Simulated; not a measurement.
# Pt: a relaxation

The equilibrium cell and energy of Pt in the structure given, which may be a polymorph.

Method: DFT PBEsol, scalar-relativistic, plane waves, PAW.

**Measured values to compare with.**

A printed reference work, textbook reports, for a bulk crystal of Pt at 300 K: lattice constant a 3.9239 Å.

The runs below are set against these values where they give the same quantity.

**1. The system as given**

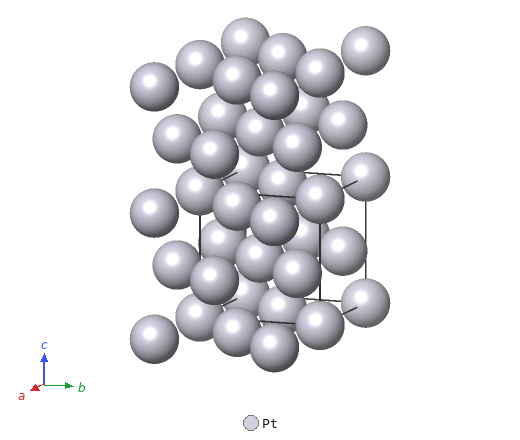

Start, viewed slightly off an axis; platinum light grey. 2×1×2 cells are drawn. Atoms on the faces are drawn again on the opposite ones. The cell drawn here is the conventional one.

Coordinates:

```cif
data_structure
_symmetry_space_group_name_H-M 'Fm-3m'
_symmetry_Int_Tables_number 225
_cell_length_a 3.9432
_cell_length_b 3.9432
_cell_length_c 3.9432
_cell_angle_alpha 90.000
_cell_angle_beta 90.000
_cell_angle_gamma 90.000
_cell_volume 61.31
loop_
_atom_site_label
_atom_site_type_symbol
_atom_site_symmetry_multiplicity
_atom_site_Wyckoff_symbol
_atom_site_fract_x
_atom_site_fract_y
_atom_site_fract_z
_atom_site_occupancy
Pt1 Pt 4 a 0.00000 0.00000 0.00000 1
```

The structure comes from the Materials Project (structure only).

**2. Probe: one point at the start**

Contents of input.yaml:

```yaml
crystal:
  lattice:
    - [0.0, 1.9715751809, 1.9715751809]
    - [1.9715751809, 0.0, 1.9715751809]
    - [1.9715751809, 1.9715751809, 0.0]
  atoms:
    - { symbol: Pt, position: [0.0, 0.0, 0.0] }
basis:
  ecutwfc: 420
kpoints:
  mp_grid: { grid: [8, 8, 8] }
hamiltonian:
  xc: pbesol
scf:
  occupations: { method: gaussian, width: 0.1 }
output:
  forces: true
  stress: true
  eigenvalues: true
```

Standard output (excerpt; [...] marks lines left out):

```text
Warning: RAYON_NUM_THREADS=2 ignored (pool sized by the plan → 2); use --threads N
[...]
Pseudopotentials: kind: paw
Pseudopotential: Pt, paw, valence charge 18, recommended cutoff 420 eV (normal), Pt.paw
Functional definition: PBEsol
[...]
Crystal: 1 atoms, lattice volume = 15.327 Å³
Basis set: ecut = 420 eV, 307 PW (Γ), exchange–correlation on 40×40×40 points (8 copies of the dense FFT grid, shifted against one another)
Bands: 13, of which v1, the nominal top of the filled ones, is band 9 counted from 1 (8 counted from 0)
Symmetry: 48 space group operations
Space group: Fm-3m (ITA 225), of the structure as read, at distance tolerance 2.5e-5 Å
k-points: 29 of 512
[...]
SCF iter   1: F=—  HF=-12383.810841 eV  |F-HF|=—  |Δ(HF+E_count)|=         —  Δρ=9.37e-3  dr2=1.19e-2  ethr=1.77e-3  ⟨swp⟩=4.9  Hψ=2058  notcnv=0
[...]
SCF iter   6: F=-12383.806868 eV  HF=-12383.806868 eV  |F-HF|=5.46e-12  |Δ(HF+E_count)|=  7.40e-10  Δρ=5.19e-7  dr2=7.37e-12  ethr=2.20e-11  ⟨swp⟩=2.0  Hψ=1163  notcnv=0
[...]
SCF converged after 6 iterations
Free energy (F): -12383.806868 eV
[...]
E sigma→0 (E₀):  -12383.802315 eV
Entropy (-TS):   -0.009104 eV (-9.104 meV/atom)
Fermi energy:    22.659992 eV
[...]
--- Forces (eV/Å), atoms counted from 1 ---
  atom   1  Pt    -0.00000000     0.00000000    -0.00000000
[...]
--- Stress (GPa, compression-positive) ---
       -5.824636       0.000000       0.000000
       -0.000000      -5.824636       0.000000
        0.000000      -0.000000      -5.824636
  P = ⅓ Tr σ = -5.8246 GPa (-58.246 kbar)
--- Band table (eV; the first three rows and the last of 29) ---
  k-point 0: bands = ["-75.8290", "-29.7816", "-29.7816", "-29.7816", "12.6018", "18.9814", "18.9814", "18.9814", "21.1020", "21.1020", "37.3343", "42.1752", "42.1752"]
[...]
```

Wall time 0.7 s (2 threads of an Arm CPU, shared host); peak memory 0.31 GiB.

From the probe: pressure -5.8 GPa, largest force 0.00 eV/Å, gap on this mesh none (metal). By this gap the next run takes a mesh of 18×18×18.

**3. Full relaxation**

Edit input.yaml of step 2 so:

```diff
@@ -10,3 +10,3 @@
 kpoints:
-  mp_grid: { grid: [8, 8, 8] }
+  mp_grid: { grid: [18, 18, 18] }
 hamiltonian:
@@ -19 +19,6 @@
   eigenvalues: true
+relax:
+  adjacent_minimum: "off"
+  f_tol: 0.005
+  max_steps: 80
+  cell: { stress_tol: 0.05 }
```

Standard output:

```text
Warning: RAYON_NUM_THREADS=2 ignored (pool sized by the plan → 2); use --threads N
Engine: dft, aarch64-unknown-linux-gnu
[... 3 set-up lines as earlier in the session ...]
  exchange = pbesol_x
  correlation = pbesol_c
Crystal: 1 atoms, lattice volume = 15.327 Å³
Basis set: ecut = 420 eV, 307 PW (Γ), exchange–correlation on 40×40×40 points (8 copies of the dense FFT grid, shifted against one another)
Bands: 13, of which v1, the nominal top of the filled ones, is band 9 counted from 1 (8 counted from 0)
[... 2 set-up lines as earlier in the session ...]
k-points: 195 of 5832
Non-local potential: Pt, projectors of the file, l = 0: 3, l = 1: 2, l = 2: 2, l = 3: 1
PAW form: soft (Blöchl's): semilocal exchange-correlation on the pseudo side does not see the compensation charge
PAW frozen core: Pt, regenerated for the run's functional, and the local potential with it (the file was generated under x = pbe(κ = 0.804, μ = 0.2195149727645171), c = pbe(β = 0.06672455060314922))
PAW one-centre angular grid: Pt, 590 points (default); XC on 64 Gauss nodes
Initial density: superposition of atomic densities (neutral atoms: chi_scale 0, normalization atom), corrected by the library's trained network
Initial wavefunctions: pseudopotential atomic-orbital guess
Functional: x = pbesol(κ = 0.804, μ = 0.12345679012345678), c = pbesol(β = 0.046)
SCF iter   1: F=—  HF=-12383.818568 eV  |F-HF|=—  |Δ(HF+E_count)|=         —  Δρ=6.95e-3  dr2=5.92e-3  ethr=1.77e-3  ⟨swp⟩=5.0  Hψ=14015  notcnv=0
preconditioner: auto → none  [metal: Δε(μ)=0.004 eV  Ē_g=13.986 eV  σ=0.100 eV  W_gap=0.02  n_scr=8 (ndim 8)  ℏωp=30.0 eV  f_vac=0.000  D(μ)=2.18/eV (n_scr^D=26)  sad-step TF]
SCF iter   2: F=—  HF=-12383.816934 eV  |F-HF|=—  |Δ(HF+E_count)|=   1.63e-3  Δρ=3.17e-3  dr2=1.13e-3  ethr=3.29e-5  ⟨swp⟩=1.3  Hψ=4323  notcnv=0
SCF iter   3: F=—  HF=-12383.816675 eV  |F-HF|=—  |Δ(HF+E_count)|=   2.59e-4  Δρ=3.99e-4  dr2=9.99e-6  ethr=6.26e-6  ⟨swp⟩=2.0  Hψ=3447  notcnv=0
SCF iter   4: F=—  HF=-12383.816682 eV  |F-HF|=—  |Δ(HF+E_count)|=   7.25e-6  Δρ=7.16e-5  dr2=2.09e-7  ethr=5.55e-8  ⟨swp⟩=2.8  Hψ=4182  notcnv=0
iter 5 did not close the SCF: its close was put off for the readings that it lacked (scf_convergence_deferred on its scf_iter line)
SCF iter   5: F=-12383.816682 eV  HF=-12383.816682 eV  |F-HF|=3.71e-9  |Δ(HF+E_count)|=   1.36e-7  Δρ=7.28e-6  dr2=6.29e-9  ethr=1.16e-9  ⟨swp⟩=2.0  Hψ=3983  notcnv=0
SCF iter   6: F=-12383.816682 eV  HF=-12383.816682 eV  |F-HF|=5.46e-12  |Δ(HF+E_count)|=   1.10e-9  Δρ=5.26e-7  dr2=8.01e-12  ethr=3.50e-11  ⟨swp⟩=2.0  Hψ=7577  notcnv=0
SCF 1 converged in 6 iterations: F = -12383.816682 eV  dr2 = 8.01e-12
relax step   1: F+E_penalty+E_count = -12383.81668226 eV  Δ(F+E_penalty+E_count) = +0.000e0 eV  max|allowed force component| = 0.000e0 eV/Å  Δτ_max = 0.0000 Å  P = -5.229 GPa  Ω = 15.327 Å³  (6 SCF iters, dr2 threshold 1.00e-7 eV, accepted)
Crystal: 1 atoms, lattice volume = 14.498 Å³
Basis set: ecut = 420 eV, 283 PW (Γ), exchange–correlation on 40×40×40 points (8 copies of the dense FFT grid, shifted against one another)
Initial density: handed on by an earlier stage of this run
Initial wavefunctions: those handed on with the density
iter 1 solved again at ethr=7.89e-6 eV; its pass at ethr=3.10e-3 eV (dr2=1.42e-3 eV) is discarded
SCF iter   1: F=—  HF=-12383.803484 eV  |F-HF|=—  |Δ(HF+E_count)|=         —  Δρ=4.07e-3  dr2=1.39e-3  ethr=7.89e-6  ⟨swp⟩=1.0  Hψ=17655  notcnv=0
preconditioner: auto → none  [metal: Δε(μ)=0.005 eV  Ē_g=14.637 eV  σ=0.100 eV  W_gap=0.03  n_scr=8 (ndim 8)  ℏωp=30.8 eV  f_vac=0.000  D(μ)=1.99/eV (n_scr^D=26)]
SCF iter   2: F=—  HF=-12383.803230 eV  |F-HF|=—  |Δ(HF+E_count)|=   2.54e-4  Δρ=1.89e-3  dr2=1.63e-4  ethr=7.73e-6  ⟨swp⟩=2.3  Hψ=3370  notcnv=0
SCF iter   3: F=—  HF=-12383.803226 eV  |F-HF|=—  |Δ(HF+E_count)|=   4.37e-6  Δρ=6.76e-4  dr2=2.40e-5  ethr=9.06e-7  ⟨swp⟩=2.0  Hψ=4310  notcnv=0
SCF iter   4: F=—  HF=-12383.803228 eV  |F-HF|=—  |Δ(HF+E_count)|=   2.39e-6  Δρ=4.35e-5  dr2=7.87e-8  ethr=5.56e-10  ⟨swp⟩=4.2  Hψ=11138  notcnv=0
SCF iter   5: F=-12383.803228 eV  HF=-12383.803228 eV  |F-HF|=8.55e-11  |Δ(HF+E_count)|=   5.10e-8  Δρ=1.80e-6  dr2=1.28e-10  ethr=4.37e-10  ⟨swp⟩=2.1  Hψ=8872  notcnv=0
SCF 2 converged in 5 iterations: F = -12383.803228 eV  dr2 = 1.28e-10
relax step   2: F+E_penalty+E_count = -12383.80322814 eV  Δ(F+E_penalty+E_count) = +1.345e-2 eV  max|allowed force component| = 0.000e0 eV/Å  Δτ_max = 0.0000 Å  P = +11.533 GPa  Ω = 14.498 Å³  energy of the carried Pulay correction = +3.264e-4 eV  (5 SCF iters, dr2 threshold 1.00e-7 eV, rejected (line search))
Crystal: 1 atoms, lattice volume = 15.059 Å³
iter 1 solved again at ethr=2.70e-6 eV; its pass at ethr=3.10e-3 eV (dr2=4.85e-4 eV) is discarded
SCF iter   1: F=—  HF=-12383.821714 eV  |F-HF|=—  |Δ(HF+E_count)|=         —  Δρ=2.75e-3  dr2=6.53e-4  ethr=2.70e-6  ⟨swp⟩=1.4  Hψ=17559  notcnv=0
preconditioner: auto → none  [metal: Δε(μ)=0.015 eV  Ē_g=14.228 eV  σ=0.100 eV  W_gap=0.08  n_scr=8 (ndim 8)  ℏωp=30.3 eV  f_vac=0.000  D(μ)=2.13/eV (n_scr^D=26)]
SCF iter   2: F=—  HF=-12383.821608 eV  |F-HF|=—  |Δ(HF+E_count)|=   1.06e-4  Δρ=1.30e-3  dr2=8.29e-5  ethr=2.70e-6  ⟨swp⟩=2.0  Hψ=3430  notcnv=0
SCF iter   3: F=—  HF=-12383.821606 eV  |F-HF|=—  |Δ(HF+E_count)|=   1.74e-6  Δρ=4.53e-4  dr2=1.22e-5  ethr=4.60e-7  ⟨swp⟩=2.0  Hψ=4316  notcnv=0
SCF iter   4: F=—  HF=-12383.821606 eV  |F-HF|=—  |Δ(HF+E_count)|=   2.90e-7  Δρ=3.11e-5  dr2=4.21e-8  ethr=6.80e-8  ⟨swp⟩=1.8  Hψ=3244  notcnv=0
SCF iter   5: F=—  HF=-12383.821608 eV  |F-HF|=—  |Δ(HF+E_count)|=   1.64e-6  Δρ=4.36e-6  dr2=8.18e-10  ethr=2.34e-10  ⟨swp⟩=2.7  Hψ=4519  notcnv=0
SCF iter   6: F=-12383.821608 eV  HF=-12383.821608 eV  |F-HF|=0.00e0  |Δ(HF+E_count)|=  3.97e-10  Δρ=3.21e-7  dr2=6.87e-12  ethr=1.00e-12  ⟨swp⟩=4.0  Hψ=11702  notcnv=0
SCF 3 converged in 6 iterations: F = -12383.821608 eV  dr2 = 6.87e-12
relax step   3: F+E_penalty+E_count = -12383.82160764 eV  Δ(F+E_penalty+E_count) = -4.925e-3 eV  max|allowed force component| = 0.000e0 eV/Å  Δτ_max = 0.0000 Å  P = -0.429 GPa  Ω = 15.059 Å³  energy of the carried Pulay correction = +1.038e-4 eV  (6 SCF iters, accepted)
Crystal: 1 atoms, lattice volume = 15.036 Å³
iter 1 solved again at ethr=5.52e-9 eV; its pass at ethr=3.10e-3 eV (dr2=9.93e-7 eV) is discarded
SCF iter   1: F=—  HF=-12383.821647 eV  |F-HF|=—  |Δ(HF+E_count)|=         —  Δρ=1.12e-4  dr2=1.19e-6  ethr=5.52e-9  ⟨swp⟩=2.0  Hψ=16146  notcnv=0
preconditioner: auto → none  [metal: Δε(μ)=0.004 eV  Ē_g=14.222 eV  σ=0.100 eV  W_gap=0.02  n_scr=8 (ndim 8)  ℏωp=30.3 eV  f_vac=0.000  D(μ)=2.12/eV (n_scr^D=26)]
SCF iter   2: F=—  HF=-12383.821647 eV  |F-HF|=—  |Δ(HF+E_count)|=   4.64e-7  Δρ=5.30e-5  dr2=1.39e-7  ethr=5.52e-9  ⟨swp⟩=2.0  Hψ=3476  notcnv=0
SCF iter   3: F=-12383.821647 eV  HF=-12383.821647 eV  |F-HF|=6.04e-10  |Δ(HF+E_count)|=   6.90e-9  Δρ=2.02e-5  dr2=2.23e-8  ethr=5.56e-10  ⟨swp⟩=3.6  Hψ=7062  notcnv=0
SCF 4 converged in 3 iterations: F = -12383.821647 eV  dr2 = 2.23e-8
relax step   4: F+E_penalty+E_count = -12383.82164683 eV  Δ(F+E_penalty+E_count) = -3.918e-5 eV  max|allowed force component| = 0.000e0 eV/Å  Δτ_max = 0.0000 Å  P = +0.007 GPa  Ω = 15.036 Å³  energy of the carried Pulay correction = +1.127e-4 eV  (3 SCF iters, dr2 threshold 1.00e-7 eV, accepted)
Initial wavefunctions: pseudopotential atomic-orbital guess (no wavefunctions were taken with the density)
iter 1 solved again at ethr=2.27e-8 eV; its pass at ethr=3.10e-3 eV (dr2=4.09e-6 eV) is discarded
SCF iter   1: F=—  HF=-12383.821529 eV  |F-HF|=—  |Δ(HF+E_count)|=         —  Δρ=5.69e-5  dr2=1.06e-7  ethr=2.27e-8  ⟨swp⟩=2.8  Hψ=20254  notcnv=0
preconditioner: auto → none  [metal: Δε(μ)=0.004 eV  Ē_g=14.223 eV  σ=0.100 eV  W_gap=0.02  n_scr=8 (ndim 8)  ℏωp=30.3 eV  f_vac=0.000  D(μ)=2.12/eV (n_scr^D=26)]
SCF iter   2: F=—  HF=-12383.821529 eV  |F-HF|=—  |Δ(HF+E_count)|=   2.20e-7  Δρ=2.51e-5  dr2=1.94e-8  ethr=5.89e-10  ⟨swp⟩=1.4  Hψ=2916  notcnv=0
SCF iter   3: F=—  HF=-12383.821529 eV  |F-HF|=—  |Δ(HF+E_count)|=   3.16e-9  Δρ=2.49e-6  dr2=7.45e-10  ethr=1.08e-10  ⟨swp⟩=2.9  Hψ=3983  notcnv=0
SCF iter   4: F=—  HF=-12383.821529 eV  |F-HF|=—  |Δ(HF+E_count)|=  2.04e-10  Δρ=8.85e-7  dr2=1.58e-11  ethr=4.14e-12  ⟨swp⟩=2.2  Hψ=3604  notcnv=0
SCF iter   5: F=-12383.821529 eV  HF=-12383.821529 eV  |F-HF|=3.64e-12  |Δ(HF+E_count)|=  3.64e-11  Δρ=6.18e-8  dr2=2.37e-13  ethr=1.00e-12  ⟨swp⟩=4.7  Hψ=8934  notcnv=0
SCF 5 converged in 5 iterations: F = -12383.821529 eV  dr2 = 2.37e-13
relax step   5: F+E_penalty+E_count = -12383.82152916 eV  Δ(F+E_penalty+E_count) = +1.177e-4 eV  max|allowed force component| = 0.000e0 eV/Å  Δτ_max = 0.0000 Å  P = +0.013 GPa  Ω = 15.036 Å³  stress off target by 1.33e-2 GPa  SCF on the basis re-selected at this cell (its energy is not comparable with the rows above)  (5 SCF iters)
basis re-selected at this cell: Δ(F+E_penalty+E_count) = +1.177e-4 eV, ΔP = +0.007 GPa vs the last step (what re-selecting the basis moved, of the pressure what is left beyond the Pulay correction that the steps carried, after the strain that the cell walked since its last selection, with what the two solves' SCF thresholds leave and, on support functions, any second-order correction that the steps lacked; it is no measure of the basis error at this ecutwfc). This SCF's stress stands 1.33e-2 GPa from its target on what of the cell is left free (relax.cell.stress_tol is 5.00e-2 GPa) and its largest allowed force component is 0.00e0 eV/Å (relax.f_tol is 5.00e-3 eV/Å): within both
SCF converged after 5 iterations
Free energy (F): -12383.821529 eV
Harris-Foulkes:  -12383.821529 eV  (|F-HF|=3.64e-12)
Internal energy: -12383.810929 eV  (E = F + TS)
E sigma→0 (E₀):  -12383.816229 eV
Entropy (-TS):   -0.010601 eV (-10.601 meV/atom)
Fermi energy:    23.324036 eV
--- Per-component energies (eV) ---
  E_band       = -130.451271
  E_kinetic    = 638.052693
  E_local      = -1459.084530  (includes V_loc(G=0)·N_el)
  E_nonlocal   = 202.911685
  E_hartree    = 540.609015
  E_xc         = -260.486945
  E_vxc        = -302.606634  (∫ρ·V_xc dr)
  E_paw        = -9316.301823  (= ΣΔE_a)
  E_vpaw       = -290.942733  (= ΣTr[D̂ρ^β])
  E_aug_tail   = 0.000198  (compensation charges beyond the density's cutoff)
  E_ewald      = -2729.798203
  E_core_change = 0.286981  (= ΣΔE_core)
  E_smearing   = -0.010601  (= −TS)
  E_closure    = -0.000000  (closes the sum)
  Σ components = -12383.821529   (vs F -12383.821529, Δ=0.00e0)
--- Forces (eV/Å), atoms counted from 1 ---
  atom   1  Pt    -0.00000000     0.00000000     0.00000000
  max |Σ_I F_I| component: 3.49e-32 eV/Å
--- Stress (GPa, compression-positive) ---
        0.013291      -0.000000      -0.000000
       -0.000000       0.013291      -0.000000
        0.000000      -0.000000       0.013291
  P = ⅓ Tr σ = 0.0133 GPa (0.133 kbar)
--- Band table (eV; the first three rows and the last of 195) ---
  k-point 0: bands = ["-75.2519", "-29.1982", "-29.1982", "-29.1982", "12.9827", "19.4840", "19.4840", "19.4840", "21.6776", "21.6776", "37.8757", "42.8252", "42.8252"]
  k-point 1: bands = ["-75.2508", "-29.2131", "-29.2004", "-29.2004", "13.1082", "19.4272", "19.5344", "19.5344", "21.6489", "21.6489", "38.0704", "42.1572", "43.0156"]
  k-point 2: bands = ["-75.2479", "-29.2558", "-29.2065", "-29.2065", "13.4731", "19.2811", "19.6665", "19.6665", "21.5874", "21.5874", "38.6013", "40.7618", "43.5696"]
  k-point 194: bands = ["-75.2069", "-29.5413", "-29.4937", "-29.3829", "17.5240", "18.2771", "19.1779", "21.3766", "23.8227", "30.4426", "30.8556", "32.2266", "35.3504"]
--- Relaxed structure (4 steps of the walk, 3 accepted, 1 SCFs on fresh bases) ---
  F+E_penalty+E_count = -12383.82152916 eV   max|allowed force component| = 0.000e0 eV/Å   (the final SCF, on the basis selected at the relaxed cell)
  cell:  # Å, volume = 15.0358 Å³
    - [3.582683463297041e-34, 1.9589914952091072, 1.9589914952091072]
    - [1.9589914952091072, -7.483827699988691e-35, 1.9589914952091072]
    - [1.9589914952091072, 1.9589914952091072, -3.8215290246716924e-34]
  atoms:
    - { symbol: Pt, position: [0.0, 0.0, 0.0] }
```

Run time: 10 s. Hardware: 2 threads of an Arm CPU, shared host; peak memory 0.38 GiB.

Step by step:

| step | energy from step 1 (eV/cell) | largest force component (eV/Å) | pressure (GPa) | volume (Å³) |
| --- | --- | --- | --- | --- |
| 1 | 0.0000 | 0.0000 | -5.23 | 15.33 |
| 2 | 0.0135 | 0.0000 | 11.53 | 14.50 |
| 3 | -0.0049 | 0.0000 | -0.43 | 15.06 |
| 4 | -0.0050 | 0.0000 | 0.01 | 15.04 |
| 5 | -0.0048 | 0.0000 | 0.01 | 15.04 |

Step 1 is the start. Step 5 repeats the geometry before it on a plane-wave basis chosen anew for that cell, so its energy need not be comparable with the rows above. The walk judges its steps with a correction for the finite basis (Pulay term) that this column leaves out, so accepted steps can climb here and lower ones be refused.

Lengths and angles in the start's conventional setting:

|  | before | after | change |
| --- | --- | --- | --- |
| a (Å) | 3.943 | 3.918 | -0.6 % |
| b (Å) | 3.943 | 3.918 | -0.6 % |
| c (Å) | 3.943 | 3.918 | -0.6 % |
| volume (Å³/atom) | 15.33 | 15.04 | -1.9 % |
| shortest distance (Å) | 2.788 | 2.770 | -0.6 % |
| space group (0.01 Å) | Fm-3m | Fm-3m | same |

The run keeps the 48 symmetry operations of the start, so it could not have lowered the symmetry.

**4. Outcome**

| quantity | value |
| --- | --- |
| relaxed cell (conventional) | a = 3.918 Å, b = 3.918 Å, c = 3.918 Å, α = 90.00°, β = 90.00°, γ = 90.00° |
| space group (0.01 Å) | Fm-3m (No. 225) |
| volume | 15.04 Å³/atom |
| energy, smearing taken to zero | -12383.8162 eV/atom |
| gap on the mesh | none (metal) |
| remaining pressure | 0.01 GPa |

In words: Relaxation lowered the volume by 1.9 %. A measured lattice constant a of Pt is 3.9239 Å (300 K; a printed reference work, textbook); the calculated 3.918 Å misses it by -0.2 %. That is the cell relaxed with PBEsol, without thermal expansion or zero-point motion. It is a metal on this mesh. The runs treat Pt without spin-orbit coupling.
